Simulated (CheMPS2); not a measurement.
**SF2 (SMILES FSF) at DMRG/STO-3G**

What is the vertical singlet–triplet gap of SF2 at DMRG/STO-3G? 

The calculation is run with CheMPS2 1.8.12.

2 further runs of the same task are left out: 2 set aside as unsound or not needed.

**What is known from experiment.**

Sulfur difluoride (SF$_2$), free molecule

Sulfur difluoride is a bent triatomic molecule with a singlet ground state, $\tilde{X}\,^1A_1$ [5]. The data below refer to the gas, except for one set of vibrational frequencies measured in a matrix.

Microwave spectroscopy gives an S–F bond length of $1.5921$ Å and an F–S–F angle of $98.20^\circ$, as compiled in a reference work [2]. A second compilation lists $158.8$ pm and $98^\circ$ [1]. The two lengths differ by about $0.4$ pm, while the angles agree to the nearest degree.

The electric dipole moment is tabulated as $3.50 \times 10^{-30}$ C m [3] and as $1.05$ D [4], which are the same value to the precision quoted.

For the vibrational fundamentals of the ground state, a compilation of gas-phase spectroscopy gives $840$ cm$^{-1}$ for the symmetric stretch $\nu_1$, $357$ cm$^{-1}$ for the bend $\nu_2$ and $809$ cm$^{-1}$ for the antisymmetric stretch $\nu_3$ [7]. Later high-resolution work on the gas places $\nu_3$ a few wavenumbers higher. Compiled values for the matrix-isolated molecule are $825.4$, $357.5$ and $799.2$ cm$^{-1}$ in the same order [6]. The matrix values of the two stretches are thus lower by about $15$ and $10$ cm$^{-1}$, whereas the bend is almost unchanged. Anharmonicity puts the observed stretching fundamentals below the corresponding harmonic frequencies, by roughly $10$ cm$^{-1}$.

Three $5p$ Rydberg states have been observed by mass-selective (3+1) resonance-enhanced multiphoton ionization of $^{32}$SF$_2$, made by a pulsed discharge through SF$_6$ and argon in a molecular beam [5]. Their 0–0 band origins, given as three-photon energies above the vibrationless level of the ground state, are $71837$ cm$^{-1}$ for $\tilde{K}(5p_1)$, $72134$ cm$^{-1}$ for $\tilde{L}(5p_2)$ and $72336$ cm$^{-1}$ for $\tilde{M}(5p_3)$ [5]. These are energies between vibrational levels, and neither vertical excitation energies nor maxima of one-photon absorption. The symmetric S–F stretch, read from the band intervals of each progression, is $915$ cm$^{-1}$ in $\tilde{K}$, $912$ cm$^{-1}$ in $\tilde{L}$ and $926$ cm$^{-1}$ in $\tilde{M}$ [5]. These three frequencies describe the excited states and are to be compared with calculations on those states, not on the ground state.

Sources

[1] a printed reference work, on bonding and geometry of period 3 fluorides
[2] a printed reference work, on gas-phase molecular structures of inorganic molecules
[3] a printed reference work, on dipole and quadrupole moments of gas molecules
[4] a printed reference work, on electric dipole moments of small molecules
[5] "Observation of the 5p Rydberg states of sulfur difluoride radical by resonance-enhanced multiphoton ionization spectroscopy" (2008, arXiv:0808.1200)
[6] a printed reference work, on vibrational frequencies of triatomic metal halide molecules
[7] a printed reference work, on vibrational frequencies of triatomic metal halides

This is context; the session makes no direct comparison.

## Step 1: The structure to begin with

The species is SF2 (3 atoms), meant as a singlet with charge 0. As SMILES, `FSF`. The coordinates come from a GFN2-xTB relaxation.

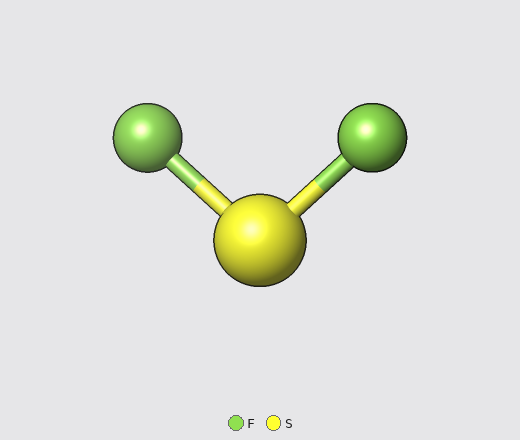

Viewed from a chosen angle; fluorine green, sulfur yellow.

## Step 2: The energy at DMRG/STO-3G

File integrals.py:

```python
from pyscf import ao2mo, cc, dft, gto, mcscf, mp, scf
from pyscf.tools import fcidump

mol = gto.M(atom="""
F      0.454740     1.131520     0.375070
S     -0.626960     0.131720    -0.328340
F      0.172220    -1.263230    -0.046730
""", basis="sto-3g", verbose=4, max_memory=2000)
print("nao = %d" % (mol.nao))
mf = scf.RHF(mol)
mf.conv_tol = 1e-10
mf.max_cycle = 200
mf.kernel()
if not mf.converged:
    mf = mf.newton().run(mf.mo_coeff, mf.mo_occ)
print("reference energy = %.10f" % (mf.e_tot))
# single-reference ladder for comparison
ref = mf
pt = mp.MP2(ref, frozen=7).run()
mycc = cc.CCSD(ref, frozen=7)
mycc.max_cycle = 150
mycc.kernel()
print("MP2 total energy = %.10f" % (pt.e_tot))
if mycc.converged:
    print("E(CCSD) = %.10f" % (mycc.e_tot))
    print(f"CCSD(T) total energy = {mycc.e_tot + mycc.ccsd_t():.10f}")
    print("T1 diagnostic = %.4f" % (mycc.get_t1_diagnostic()))
# a few density functionals on the same geometry and basis
ks = dft.RKS(mol, xc="wb97x").set(conv_tol=1e-9, verbose=3).run()
if ks.converged:
    print("E(wB97X) = %.8f" % (ks.e_tot))
ks = dft.RKS(mol, xc="pbe").set(conv_tol=1e-9, verbose=3).run()
if ks.converged:
    print(f"E(PBE) = {ks.e_tot:.8f}")
ks = dft.RKS(mol, xc="r2scan").set(conv_tol=1e-9, verbose=3).run()
if ks.converged:
    print(f"E(r2SCAN) = {ks.e_tot:.8f}")
# rotate to MP2 natural orbitals
occ_no, mo = mcscf.addons.make_natural_orbitals(mp.MP2(mf, frozen=7).run())
mf.mo_coeff = mo
# write the integrals of the correlated orbitals
cas = mcscf.CASCI(mf, 12, 20)
h1, ecore = cas.get_h1eff()
fcidump.from_integrals("FCIDUMP", h1, cas.get_h2eff(), 12, 20, nuc=ecore, ms=0)
# FCI check
ci = mcscf.CASCI(mf, 12, (10, 10))
ci.fix_spin_(ss=0)
ci.fcisolver.conv_tol = 1e-10
ci.fcisolver.max_cycle = 200
ci.kernel()
print(f"exact diagonalisation = {ci.e_tot:.10f}")
```

File dmrg.input:

```
FCIDUMP = FCIDUMP
GROUP = 0
MULTIPLICITY = 1
NELECTRONS = 20
IRREP = 0
EXCITATION = 0
SWEEP_STATES = 50, 75, 100, 100
SWEEP_ENERGY_CONV = 1e-04, 1e-04, 1e-04, 1e-06
SWEEP_MAX_SWEEPS = 2, 2, 3, 6
SWEEP_NOISE_PREFAC = 0.05, 0.05, 0.005, 0.0
SWEEP_DVDSON_RTOL = 3e-04, 3e-04, 3e-04, 3e-05
NOCC = 0
NACT = 12
NVIR = 0
MOLCAS_FIEDLER = FALSE
PRINT_CORR = FALSE
TMP_FOLDER = .
```

Run with:

```console
$ python integrals.py && chemps2 --file=dmrg.input
```

Log:

```text
$ python integrals.py

[INPUT] verbose = 4
[INPUT] num. atoms = 3
[INPUT] num. electrons = 34
[INPUT] charge = 0
[INPUT] spin (= nelec alpha-beta = 2S) = 0
[INPUT] symmetry False subgroup None
[INPUT] Mole.unit = angstrom
[INPUT] Symbol           X                Y                Z      unit          X                Y                Z       unit  Magmom
[INPUT]  1 F      0.454740000000   1.131520000000   0.375070000000 AA    0.859334057885   2.138262904468   0.708779577541 Bohr   0.0
[INPUT]  2 S     -0.626960000000   0.131720000000  -0.328340000000 AA   -1.184782691057   0.248914725128  -0.620472675740 Bohr   0.0
[INPUT]  3 F      0.172220000000  -1.263230000000  -0.046730000000 AA    0.325448633173  -2.387158732334  -0.088306901801 Bohr   0.0

nuclear repulsion = 110.880898180369
number of shells = 11
number of NR pGTOs = 57
number of NR cGTOs = 19
basis = sto-3g
ecp = {}
CPU time:         0.53
nao = 19

******** <class 'pyscf.scf.hf.RHF'> ********
method = RHF
initial guess = minao
damping factor = 0
level_shift factor = 0
DIIS = <class 'pyscf.scf.diis.CDIIS'>
diis_start_cycle = 1
diis_space = 8
diis_damp = 0
SCF conv_tol = 1e-10
SCF conv_tol_grad = None
SCF max_cycles = 200
direct_scf = True
direct_scf_tol = 1e-13
chkfile to save SCF result = tmpmkuuag0n
max_memory 2000 MB (current use 106 MB)
Set gradient conv threshold to 1e-05
Initial guess from minao.
init E= -588.910905183669
  HOMO = -0.215910992870429  LUMO = 0.0533122945457592  gap/eV = 7.32594
cycle= 1 E= -589.098293282814  delta_E= -0.187  |g|= 0.356  |ddm|= 2.58
  HOMO = -0.286152542588307  LUMO = 0.322098554491003  gap/eV = 16.55136
cycle= 2 E= -589.170625154464  delta_E= -0.0723  |g|= 0.0746  |ddm|= 0.773
  HOMO = -0.27681065196751  LUMO = 0.353501603465754  gap/eV = 17.15167
cycle= 3 E= -589.173512331969  delta_E= -0.00289  |g|= 0.0228  |ddm|= 0.121
  HOMO = -0.274373462127408  LUMO = 0.359224941812658  gap/eV = 17.24109
cycle= 4 E= -589.173976398919  delta_E= -0.000464  |g|= 0.00246  |ddm|= 0.0736
  HOMO = -0.274185371501657  LUMO = 0.358981421438546  gap/eV = 17.22935
cycle= 5 E= -589.173981359037  delta_E= -4.96e-06  |g|= 0.000402  |ddm|= 0.00713
  HOMO = -0.274220060741577  LUMO = 0.359068834207363  gap/eV = 17.23267
cycle= 6 E= -589.173981498401  delta_E= -1.39e-07  |g|= 0.000133  |ddm|= 0.00115
  HOMO = -0.274218699249817  LUMO = 0.359041453286602  gap/eV = 17.23189
cycle= 7 E= -589.173981520061  delta_E= -2.17e-08  |g|= 2.13e-05  |ddm|= 0.000576
  HOMO = -0.274219239978841  LUMO = 0.359051073566198  gap/eV = 17.23216
cycle= 8 E= -589.17398152045  delta_E= -3.89e-10  |g|= 2.67e-06  |ddm|= 7.11e-05
  HOMO = -0.274219195773626  LUMO = 0.359050395435958  gap/eV = 17.23214
cycle= 9 E= -589.173981520456  delta_E= -5.91e-12  |g|= 2.66e-07  |ddm|= 1.03e-05
  HOMO = -0.27421922173477  LUMO = 0.359050497383862  gap/eV = 17.23215
Extra cycle  E= -589.173981520457  delta_E= -9.09e-13  |g|= 8.72e-08  |ddm|= 5.86e-07
converged SCF energy = -589.173981520457
reference energy = -589.1739815205

******** <class 'pyscf.mp.mp2.RMP2'> ********
nocc = 10, nmo = 12
frozen orbitals 7
max_memory 2000 MB (current use 121 MB)
E(RMP2) = -589.232776997447  E_corr = -0.0587954769897322
E(SCS-RMP2) = -589.241386402019  E_corr = -0.067404881561544
E_corr(same-spin) = -0.00363425864554002
E_corr(oppo-spin) = -0.0551612183441922

******** <class 'pyscf.cc.ccsd.CCSD'> ********
CC2 = 0
CCSD nocc = 10, nmo = 12
frozen orbitals 7
max_cycle = 150
direct = 0
conv_tol = 1e-07
conv_tol_normt = 1e-05
diis_space = 6
diis_start_cycle = 0
diis_start_energy_diff = 1e+09
max_memory 2000 MB (current use 121 MB)
Init t2, MP2 energy = -589.232776995433  E_corr(MP2) -0.0587954749759949
Init E_corr(CCSD) = -0.0587954749759992
cycle = 1  E_corr(CCSD) = -0.0731561931736979  dE = -0.0143607182  norm(t1,t2) = 0.0492012
cycle = 2  E_corr(CCSD) = -0.0790317340184414  dE = -0.00587554084  norm(t1,t2) = 0.0204458
cycle = 3  E_corr(CCSD) = -0.0821522752412336  dE = -0.00312054122  norm(t1,t2) = 0.00917267
cycle = 4  E_corr(CCSD) = -0.0827719422725378  dE = -0.000619667031  norm(t1,t2) = 0.00280317
cycle = 5  E_corr(CCSD) = -0.0827048943704978  dE = 6.7047902e-05  norm(t1,t2) = 0.000989159
cycle = 6  E_corr(CCSD) = -0.082712314054472  dE = -7.41968397e-06  norm(t1,t2) = 0.00026417
cycle = 7  E_corr(CCSD) = -0.0827148152497887  dE = -2.50119532e-06  norm(t1,t2) = 0.00013081
cycle = 8  E_corr(CCSD) = -0.0827128083018512  dE = 2.00694794e-06  norm(t1,t2) = 4.73848e-05
cycle = 9  E_corr(CCSD) = -0.0827125208666404  dE = 2.87435211e-07  norm(t1,t2) = 1.81174e-05
cycle = 10  E_corr(CCSD) = -0.0827128100511173  dE = -2.89184477e-07  norm(t1,t2) = 3.98972e-06
cycle = 11  E_corr(CCSD) = -0.0827127632672137  dE = 4.67839036e-08  norm(t1,t2) = 1.53741e-06
CCSD converged
E(CCSD) = -589.2566942837243  E_corr = -0.08271276326721372
MP2 total energy = -589.2327769974
E(CCSD) = -589.2566942837
CCSD(T) correction = -0.00154432841049477
CCSD(T) total energy = -589.2582386121
T1 diagnostic = 0.0102
radial grids:
    Treutler-Ahlrichs [JCP 102, 346 (1995); DOI:10.1063/1.469408] (M4) radial grids

becke partition: Becke, JCP 88, 2547 (1988); DOI:10.1063/1.454033
pruning grids: <function nwchem_prune at 0xe4bcdd280180>
grids dens level: 3
symmetrized grids: False
atomic radii adjust function: <function treutler_atomic_radii_adjust at 0xe4bcdd280680>
tot grids = 47408
converged SCF energy = -590.461280148038
E(wB97X) = -590.46128015
radial grids:
    Treutler-Ahlrichs [JCP 102, 346 (1995); DOI:10.1063/1.469408] (M4) radial grids

becke partition: Becke, JCP 88, 2547 (1988); DOI:10.1063/1.454033
pruning grids: <function nwchem_prune at 0xe4bcdd280180>
grids dens level: 3
symmetrized grids: False
atomic radii adjust function: <function treutler_atomic_radii_adjust at 0xe4bcdd280680>
tot grids = 47408
converged SCF energy = -590.107203308887
E(PBE) = -590.10720331
radial grids:
    Treutler-Ahlrichs [JCP 102, 346 (1995); DOI:10.1063/1.469408] (M4) radial grids

becke partition: Becke, JCP 88, 2547 (1988); DOI:10.1063/1.454033
pruning grids: <function nwchem_prune at 0xe4bcdd280180>
grids dens level: 3
symmetrized grids: False
atomic radii adjust function: <function treutler_atomic_radii_adjust at 0xe4bcdd280680>
tot grids = 47408
converged SCF energy = -590.419793825482
E(r2SCAN) = -590.41979383

******** <class 'pyscf.mp.mp2.RMP2'> ********
nocc = 10, nmo = 12
frozen orbitals 7
max_memory 2000 MB (current use 186 MB)
E(RMP2) = -589.232776997447  E_corr = -0.0587954769897322
E(SCS-RMP2) = -589.241386402019  E_corr = -0.067404881561544
E_corr(same-spin) = -0.00363425864554002
E_corr(oppo-spin) = -0.0551612183441922

******** <class 'pyscf.mcscf.casci.CASCI'> ********
CAS (10e+10e, 12o), ncore = 7, nvir = 0
natorb = False
canonicalization = True
sorting_mo_energy = False
max_memory 2000 MB (current use 186 MB)
******** <class 'pyscf.fci.addons.SpinPenaltyFCISolver'> ********
max. cycles = 200
conv_tol = 1e-10
davidson only = True
linear dependence = 1e-12
level shift = 0.001
max iter space = 12
max_memory 2000 MB
nroots = 1
pspace_size = 400
spin = None
Density matrix diagonal elements [1.99962237 1.99941476 1.99952367 1.99942339 1.99656746 1.99646691
 1.99198672 1.99260407 1.9407654  1.94057027 0.07246041 0.07059457]
CASCI converged
CASCI E = -589.259052927063  E(CI) = -94.3708008827065  S^2 = 0.0000000
exact diagonalisation = -589.2590529271

$ chemps2 --file=dmrg.input

Running chemps2 version 1.8.12 () with the following options:

   FCIDUMP            = FCIDUMP
   GROUP              = c1
   MULTIPLICITY       = 1
   NELECTRONS         = 20
   IRREP              = A
   EXCITATION         = 0
   SWEEP_STATES       = [ 50 ; 75 ; 100 ; 100 ]
   SWEEP_ENERGY_CONV  = [ 0.0001 ; 0.0001 ; 0.0001 ; 1e-06 ]
   SWEEP_MAX_SWEEPS   = [ 2 ; 2 ; 3 ; 6 ]
   SWEEP_NOISE_PREFAC = [ 0.05 ; 0.05 ; 0.005 ; 0 ]
   SWEEP_DVDSON_RTOL  = [ 0.0003 ; 0.0003 ; 0.0003 ; 3e-05 ]
   NOCC               = [ 0 ]
   NACT               = [ 12 ]
   NVIR               = [ 0 ]
   MOLCAS_2RDM        =
   MOLCAS_3RDM        =
   MOLCAS_F4RDM       =
   MOLCAS_FOCK        =
   MOLCAS_FIEDLER     = FALSE
   MOLCAS_MPS         = FALSE
   MOLCAS_STATE_AVG   = FALSE
   PRINT_CORR         = FALSE
   TMP_FOLDER         = .

CheMPS2::Hamiltonian : Reading FCIDUMP file FCIDUMP
CheMPS2::Hamiltonian : Finished reading FCIDUMP file FCIDUMP

   CheMPS2: a spin-adapted implementation of DMRG for ab initio quantum chemistry

   Stats: nIt(DAVIDSON) = 17
Energy at sites (10, 11) is -589.184314957293
   Stats: nIt(DAVIDSON) = 8
Energy at sites (9, 10) is -589.231316495811
   Stats: nIt(DAVIDSON) = 9
Energy at sites (8, 9) is -589.253191324108
   Stats: nIt(DAVIDSON) = 8
Energy at sites (7, 8) is -589.25679193521
   Stats: nIt(DAVIDSON) = 10
Energy at sites (6, 7) is -589.259007149754
   Stats: nIt(DAVIDSON) = 6
Energy at sites (5, 6) is -589.25902517066
   Stats: nIt(DAVIDSON) = 3
Energy at sites (4, 5) is -589.259028510511
   Stats: nIt(DAVIDSON) = 2
Energy at sites (3, 4) is -589.259028936087
   Stats: nIt(DAVIDSON) = 2
Energy at sites (2, 3) is -589.259029090452
   Stats: nIt(DAVIDSON) = 1
Energy at sites (1, 2) is -589.259029090452
******************************************************************
***  Information on left sweep 0 of instruction 0:
***     Elapsed wall time        = 0.255045 seconds
***     Minimum energy           = -589.259029090452
***     Maximum discarded weight = 0
******************************************************************
   Stats: nIt(DAVIDSON) = 1
Energy at sites (0, 1) is -589.259029090452
   Stats: nIt(DAVIDSON) = 1
Energy at sites (1, 2) is -589.259029090452
   Stats: nIt(DAVIDSON) = 1
Energy at sites (2, 3) is -589.259029090452
   Stats: nIt(DAVIDSON) = 1
Energy at sites (3, 4) is -589.259029090452
   Stats: nIt(DAVIDSON) = 1
Energy at sites (4, 5) is -589.259029090452
   Stats: nIt(DAVIDSON) = 1
Energy at sites (5, 6) is -589.259029090452
   Stats: nIt(DAVIDSON) = 1
Energy at sites (6, 7) is -589.259029090452
   Stats: nIt(DAVIDSON) = 5
Energy at sites (7, 8) is -589.259040183773
   Stats: nIt(DAVIDSON) = 4
Energy at sites (8, 9) is -589.259052843067
   Stats: nIt(DAVIDSON) = 1
Energy at sites (9, 10) is -589.259052843067
******************************************************************
***  Information on right sweep 0 of instruction 0:
***     Elapsed wall time        = 0.107991 seconds
***     Minimum energy           = -589.259052843067
***     Maximum discarded weight = 0
***     Energy difference with respect to previous leftright sweep = 589.259052843067
******************************************************************
[... 10 site updates ...]
******************************************************************
***  Information on left sweep 1 of instruction 0:
***     Elapsed wall time        = 0.084912 seconds
***     Minimum energy           = -589.259052883396
***     Maximum discarded weight = 0
******************************************************************
[... 10 site updates ...]
******************************************************************
***  Information on right sweep 1 of instruction 0:
***     Elapsed wall time        = 0.080011 seconds
***     Minimum energy           = -589.259052883396
***     Maximum discarded weight = 0
***     Energy difference with respect to previous leftright sweep = 4.0328473005502e-08
******************************************************************
***  Information on completed instruction 0:
***     The reduced virtual dimension DSU(2)               = 50
***     The total number of reduced MPS variables          = 3980
***     Minimum energy encountered during all instructions = -589.259052883396
***     Minimum energy encountered during the last sweep   = -589.259052883396
***     Maximum discarded weight during the last sweep     = 0
******************************************************************
[... 10 site updates ...]
******************************************************************
***  Information on left sweep 0 of instruction 1:
***     Elapsed wall time        = 0.079857 seconds
***     Minimum energy           = -589.259052883396
***     Maximum discarded weight = 0
******************************************************************
[... 10 site updates ...]
******************************************************************
***  Information on right sweep 0 of instruction 1:
***     Elapsed wall time        = 0.077973 seconds
***     Minimum energy           = -589.259052883396
***     Maximum discarded weight = 0
***     Energy difference with respect to previous leftright sweep = 0
******************************************************************
***  Information on completed instruction 1:
***     The reduced virtual dimension DSU(2)               = 75
***     The total number of reduced MPS variables          = 3980
***     Minimum energy encountered during all instructions = -589.259052883396
***     Minimum energy encountered during the last sweep   = -589.259052883396
***     Maximum discarded weight during the last sweep     = 0
******************************************************************
[... 10 site updates ...]
******************************************************************
***  Information on left sweep 0 of instruction 2:
***     Elapsed wall time        = 0.078341 seconds
***     Minimum energy           = -589.259052883396
***     Maximum discarded weight = 0
******************************************************************
[... 10 site updates ...]
******************************************************************
***  Information on right sweep 0 of instruction 2:
***     Elapsed wall time        = 0.077366 seconds
***     Minimum energy           = -589.259052883396
***     Maximum discarded weight = 0
***     Energy difference with respect to previous leftright sweep = 0
******************************************************************
***  Information on completed instruction 2:
***     The reduced virtual dimension DSU(2)               = 100
***     The total number of reduced MPS variables          = 3980
***     Minimum energy encountered during all instructions = -589.259052883396
***     Minimum energy encountered during the last sweep   = -589.259052883396
***     Maximum discarded weight during the last sweep     = 0
******************************************************************
[... 10 site updates ...]
******************************************************************
***  Information on left sweep 0 of instruction 3:
***     Elapsed wall time        = 0.136759 seconds
***     Minimum energy           = -589.259052926847
***     Maximum discarded weight = 0
******************************************************************
[... 10 site updates ...]
******************************************************************
***  Information on right sweep 0 of instruction 3:
***     Elapsed wall time        = 0.078746 seconds
***     Minimum energy           = -589.259052926847
***     Maximum discarded weight = 0
***     Energy difference with respect to previous leftright sweep = 4.34511093772016e-08
******************************************************************
***  Information on completed instruction 3:
***     The reduced virtual dimension DSU(2)               = 100
***     The total number of reduced MPS variables          = 3980
***     Minimum energy encountered during all instructions = -589.259052926847
***     Minimum energy encountered during the last sweep   = -589.259052926847
***     Maximum discarded weight during the last sweep     = 0
******************************************************************
```

Run time: 4.5 s. Hardware: 1 thread of Arm Neoverse V1, shared host; peak memory 0.17 GiB.

[end of part 1 of 2]
